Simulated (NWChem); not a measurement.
**CH2F2 (difluoromethane) at 6 levels**

Wanted: a comparison of 6 runs (PBE/6-311G**, B3LYP/6-31G*, PBE0/def2-SVP, B3LYP/6-31+G*, MP2/3-21G, MP2/aug-cc-pVDZ) of CH2F2 (difluoromethane). 

The results are computed with NWChem 7.3.0.

1 further run of the same task is left out (set aside as unsound or not needed).

**What is known from experiment.**

Difluoromethane is a near-prolate asymmetric top, and its rotational constants are A = 1.639, B = 0.354 and C = 0.309 cm⁻¹ [4]. Compiled values of the gas-phase electric dipole moment are 1.97 D [8], 1.978 D [9] and 6.54 × 10⁻³⁰ C m [7]; the last is an older value and, once converted, slightly below the other two.

Three ground-state vibrational wavenumbers come from an older compilation: 1508 cm⁻¹ for the CH₂ deformation ν₂, 1079 cm⁻¹ for the C–F stretch ν₃ and 532 cm⁻¹ for the CF₂ deformation ν₄ [12]. The ν₃ value is unusual, since this fundamental is normally placed near 1110 cm⁻¹.

The standard enthalpy of formation of the gas is given as −452.2 kJ/mol [5] and −452.3 kJ/mol [6]. An older compiled value, −106.3 kcal/mol [2], is less negative by about 7 kJ/mol. The atomization enthalpy of 420.1 kcal/mol [2] probably rests on that older value and would then be slightly too low. A static calculation leaves out the zero-point energy, roughly 20 kcal/mol, and so gives a larger atomization energy than the measured enthalpy.

The first ionisation energy is 12.71 eV [10]. Dissociative photoionization to CHF₂⁺ and a hydrogen atom has a 0 K onset of 13.060 ± 0.015 eV [1]. The C 1s binding energy, from X-ray photoelectron spectroscopy of the gas, is 296.4 ± 0.2 eV [3].

In the vacuum-ultraviolet absorption spectrum, the first band is centred on 9.28 eV, a value quoted from earlier work that compared absorption with fluorescence [11]. The second band, recorded with synchrotron radiation on commercial gas at room temperature, is most intense at 10.285 eV, above its apparent onset; it is assigned to a Rydberg state with n = 3, whereas the first band is described as largely valence in character [11]. In a reanalysed earlier spectrum, a peak at 11.732 eV is assigned, with the help of a calculation, to the 3¹B₁ valence state, which accounts for some of the peaks in the third band but not for its whole range [11]. The most intense band of the spectrum, also from earlier data, is about 2 eV wide with a broad maximum near 15.7 eV; it overlaps the band before it and is held to contain both valence and Rydberg states, so the maximum is not the energy of a single transition [11].

Sources

[1] a printed reference work, on dissociative photoionization thermochemistry of fluorinated ethenes
[2] a printed reference work, on atomization energies and formation heats of organic molecules
[3] a printed reference work, on core-level binding energies of small gas molecules
[4] a printed reference work, on rotational constants, vibrational frequencies and rotation barriers of molecules
[5] a printed reference work, on standard thermodynamic properties of carbon compounds
[6] a printed reference work, on standard thermodynamic properties of chemical substances
[7] a printed reference work, on molecular polarisabilities and hyperpolarisabilities of small molecules
[8] a printed reference work, on gas-phase electric dipole moments of small molecules
[9] a printed reference work, on electric dipole moments of small molecules
[10] a printed reference work, on gas-phase proton affinities and ionisation energies
[11] "The valence and Rydberg states of difluoromethane: A combined experimental vacuum ultraviolet spectrum absorption and theoretical study by ab initio configuration interaction and density functional computations" (2023, arXiv:2307.13354)
[12] a printed reference work, on photoelectron spectra of fluoromethanes and halogenated ethane

This is context; the session makes no direct comparison.

## 1. The system as given

CH2F2 has 5 atoms, charge 0, and is taken as a singlet. SMILES: `FCF`. The coordinates come from a PBE0-D4/def2-TZVP relaxation.

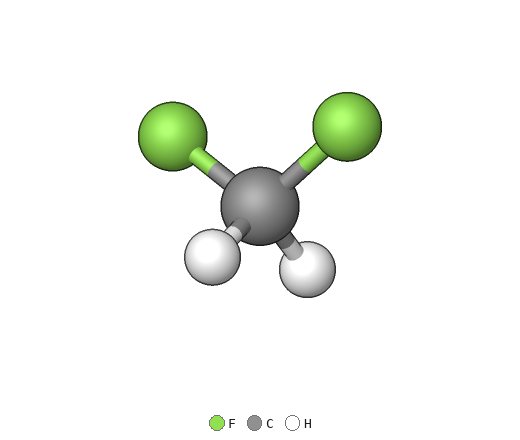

Viewed from a chosen angle; fluorine green, carbon grey, hydrogen white.

## 2. Energy and forces at PBE/6-311G(d,p) (run 1)

The input, sp.nw:

```
START sp
TITLE "CH2F2"
memory 2200 mb

GEOMETRY noautosym nocenter noautoz
  F     -1.073300     0.191200     0.698300
  C      0.010100    -0.016900    -0.082300
  F      1.090500    -0.179200     0.713200
  H     -0.142700    -0.932900    -0.659500
  H      0.165300     0.864200    -0.711100
END

BASIS spherical bse
  * library 6-311G**
END

DFT
  xc xpbe96 cpbe96
  grid xfine
  convergence energy 1e-08
  maxiter 100
  mulliken
  print low
END

TASK dft gradient
```

Launch:

```console
nwchem sp.nw > sp.out
```

What it wrote:

```text
[...]
 d= 0,ls=0.0,diis     1   -238.7030687750 -3.16D+02  1.59D-02  1.25D+00     1.0
[...]
 d= 0,ls=0.0,diis     8   -238.8090070041  1.27D-09  9.12D-07  3.04D-08     6.7
         Total DFT energy =     -238.809007004136
      One electron energy =     -485.007525276856
           Coulomb energy =      195.622370278939
    Exchange-Corr. energy =      -26.892068148246
 Nuclear repulsion energy =       77.468216142026
[...]
      Total Density - Mulliken Population Analysis
     ---------------------------------------------
    Atom       Charge   Shell Charges
 -----------   ------   -------------------------------------------------------
    1 F    9     9.20   1.08  0.92  1.18  1.09  2.31  0.85  1.76  0.01
    2 C    6     5.78   1.10  0.88  0.60  0.79  1.46  0.30  0.48  0.16
    3 F    9     9.20   1.08  0.92  1.18  1.09  2.31  0.85  1.76  0.01
    4 H    1     0.91   0.28  0.50  0.10  0.02
    5 H    1     0.91   0.28  0.50  0.10  0.02
[...]
                         DFT ENERGY GRADIENTS
    atom               coordinates                        gradient
                 x          y          z           x          y          z
   1 F      -2.028243   0.361316   1.319596    0.014317  -0.002690  -0.008333
   2 C       0.019086  -0.031936  -0.155524   -0.000036   0.000164   0.007951
   3 F       2.060746  -0.338639   1.347753   -0.014282   0.002207  -0.008533
   4 H      -0.269664  -1.762925  -1.246274    0.000939   0.005638   0.004317
   5 H       0.312372   1.633101  -1.343784   -0.000937  -0.005320   0.004598
 Task  times  cpu:        8.4s     wall:        8.4s
 Total times  cpu:        8.4s     wall:        8.4s
```

It took 9 s on 1 thread of INTEL XEON PLATINUM 8581C at 2.30GHz (Emerald Rapids), shared host; peak memory 0.13 GiB.

## 3. Energy and forces at B3LYP/6-31G(d) (spherical functions) (run 2)

The input, run.nw:

```
start run
memory total 2200 mb
geometry units angstroms noautosym nocenter noautoz
F       -1.073300       0.191200       0.698300
C        0.010100      -0.016900      -0.082300
F        1.090500      -0.179200       0.713200
H       -0.142700      -0.932900      -0.659500
H        0.165300       0.864200      -0.711100
end
basis "ao basis" spherical bse
* library 6-31G*
end
dft
xc b3lyp
grid xfine
convergence energy 1e-08
maxiter 100
mulliken
noprint "final vectors analysis"
end
task dft gradient
```

Launch:

```console
nwchem run.nw > run.out
```

What it wrote:

```text
[...]
          Wavefunction type:  closed shell.
          No. of atoms     :     5
          No. of electrons :    26
[...]
          Charge           :     0
          Spin multiplicity:     1
[...]
          AO basis - number of functions:    46
[...]
              XC Information
              --------------
                         B3LYP Method XC Potential
                     Hartree-Fock (Exact) Exchange  0.200
                        Slater Exchange Functional  0.800 local
                    Becke 1988 Exchange Functional  0.720 non-local
              Lee-Yang-Parr Correlation Functional  0.810
                  VWN I RPA Correlation Functional  0.190 local
[...]
 d= 0,ls=0.0,diis     1   -238.8822127140 -3.16D+02  2.17D-02  8.06D-01     0.7
[...]
 d= 0,ls=0.0,diis     7   -238.9701775353 -5.01D-09  7.01D-07  1.37D-09     4.2
         Total DFT energy =     -238.970177535287
      One electron energy =     -485.126592980140
           Coulomb energy =      195.841327514796
    Exchange-Corr. energy =      -27.153128211969
 Nuclear repulsion energy =       77.468216142026
[...]
      Total Density - Mulliken Population Analysis
     ---------------------------------------------
    Atom       Charge   Shell Charges
 -----------   ------   -------------------------------------------------------
    1 F    9     9.31   2.00  0.93  3.32  1.02  2.02  0.02
    2 C    6     5.64   2.00  0.70  1.93  0.40  0.51  0.11
    3 F    9     9.31   2.00  0.93  3.32  1.02  2.02  0.02
    4 H    1     0.88   0.55  0.33
    5 H    1     0.88   0.55  0.33
[...]
  wavefunction    = closed shell
                         DFT ENERGY GRADIENTS
    atom               coordinates                        gradient
                 x          y          z           x          y          z
   1 F      -2.028243   0.361316   1.319596    0.007871  -0.001449  -0.003601
   2 C       0.019086  -0.031936  -0.155524   -0.000029   0.000002   0.002469
   3 F       2.060746  -0.338639   1.347753   -0.007852   0.001244  -0.003712
   4 H      -0.269664  -1.762925  -1.246274    0.000114   0.000743   0.002421
   5 H       0.312372   1.633101  -1.343784   -0.000104  -0.000541   0.002423
[...]
```

Wall time 6 s (1 thread of INTEL XEON PLATINUM 8581C at 2.30GHz (Emerald Rapids), shared host); peak memory 0.13 GiB.

Runs 3 to 5 aren't shown in full; the table further down has their settings and results.

## 4. Energy and forces at MP2/aug-cc-pVDZ (run 6)

The input, struct.nw:

```
START struct
memory 2200 mb
charge 0
GEOMETRY units angstroms noautosym nocenter noautoz
  F       -1.073300       0.191200       0.698300
  C        0.010100      -0.016900      -0.082300
  F        1.090500      -0.179200       0.713200
  H       -0.142700      -0.932900      -0.659500
  H        0.165300       0.864200      -0.711100
END
BASIS spherical bse
  * library aug-cc-pVDZ
END
SCF
  singlet
  rhf
  thresh 1e-08
  maxiter 80
END
MP2
  freeze core 3
  tight
END
TASK mp2 gradient
```

Launch:

```console
nwchem struct.nw > struct.out
```

What it wrote:

```text
[...]
  functions       =    87
[...]
  wavefunction    = RHF
[...]
         Total SCF energy =   -237.931752996106
      One-electron energy =   -484.594971908410
      Two-electron energy =    169.195002770278
 Nuclear repulsion energy =     77.468216142026
        Time for solution =      8.3s
[...]
          Total MP2 energy          -238.483878213750
[...]
                         mp2 ENERGY GRADIENTS
    atom               coordinates                        gradient
                 x          y          z           x          y          z
   1 F      -2.028243   0.361316   1.319596    0.016841  -0.003233  -0.012206
   2 C       0.019086  -0.031936  -0.155524   -0.000062   0.000518   0.020334
   3 F       2.060746  -0.338639   1.347753   -0.016791   0.002525  -0.012442
   4 H      -0.269664  -1.762925  -1.246274    0.000630   0.003744   0.002071
   5 H       0.312372   1.633101  -1.343784   -0.000618  -0.003554   0.002243
[...]
```

Run time: 23 s. Hardware: 1 thread of INTEL XEON PLATINUM 8581C at 2.30GHz (Emerald Rapids), shared host; peak memory 0.24 GiB.

## 5. Overview of the runs

```
run                                level  integration grid  iteration cap  energy (Eh)  largest force (eV/Å)  wall time
  1                         PBE/6-311G**             xfine            100  -238.809007                 0.863        9 s
  2   B3LYP/6-31G* (spherical functions)             xfine            100  -238.970178                 0.451        6 s
  3                        PBE0/def2-SVP             xfine            100  -238.561507                 0.885      6.3 s
  4  B3LYP/6-31+G* (spherical functions)             xfine            100  -238.996581                 0.821      7.8 s
  5                            MP2/3-21G                 –             80  -236.929335                 2.276        1 s
  6                      MP2/aug-cc-pVDZ                 –             80  -238.483878                 1.082       23 s
```

## 6. Outcome

```
                                                      quantity          value
                                           run 6: total energy  -238.48388 Eh
run 6: dipole moment (of the density that the program reports)         1.95 D
                    run 6: HOMO energy (Hartree–Fock orbitals)      -14.56 eV
                    run 6: LUMO energy (Hartree–Fock orbitals)        0.93 eV
                  run 6: HOMO–LUMO gap (Hartree–Fock orbitals)       15.50 eV
            run 6: correlation energy (3 core orbitals frozen)     -552.1 mEh
                               run 6: largest force on an atom     1.082 eV/Å
```

In words: Over runs 2, 3, 4, 5, 6 the dipole moment (its size) runs from 1.69 D (B3LYP/6-31G*) to 2.05 D (B3LYP/6-31+G*). Totals of different functionals can't be ranked against each other. All runs together took 53 s, the longest 23 s.
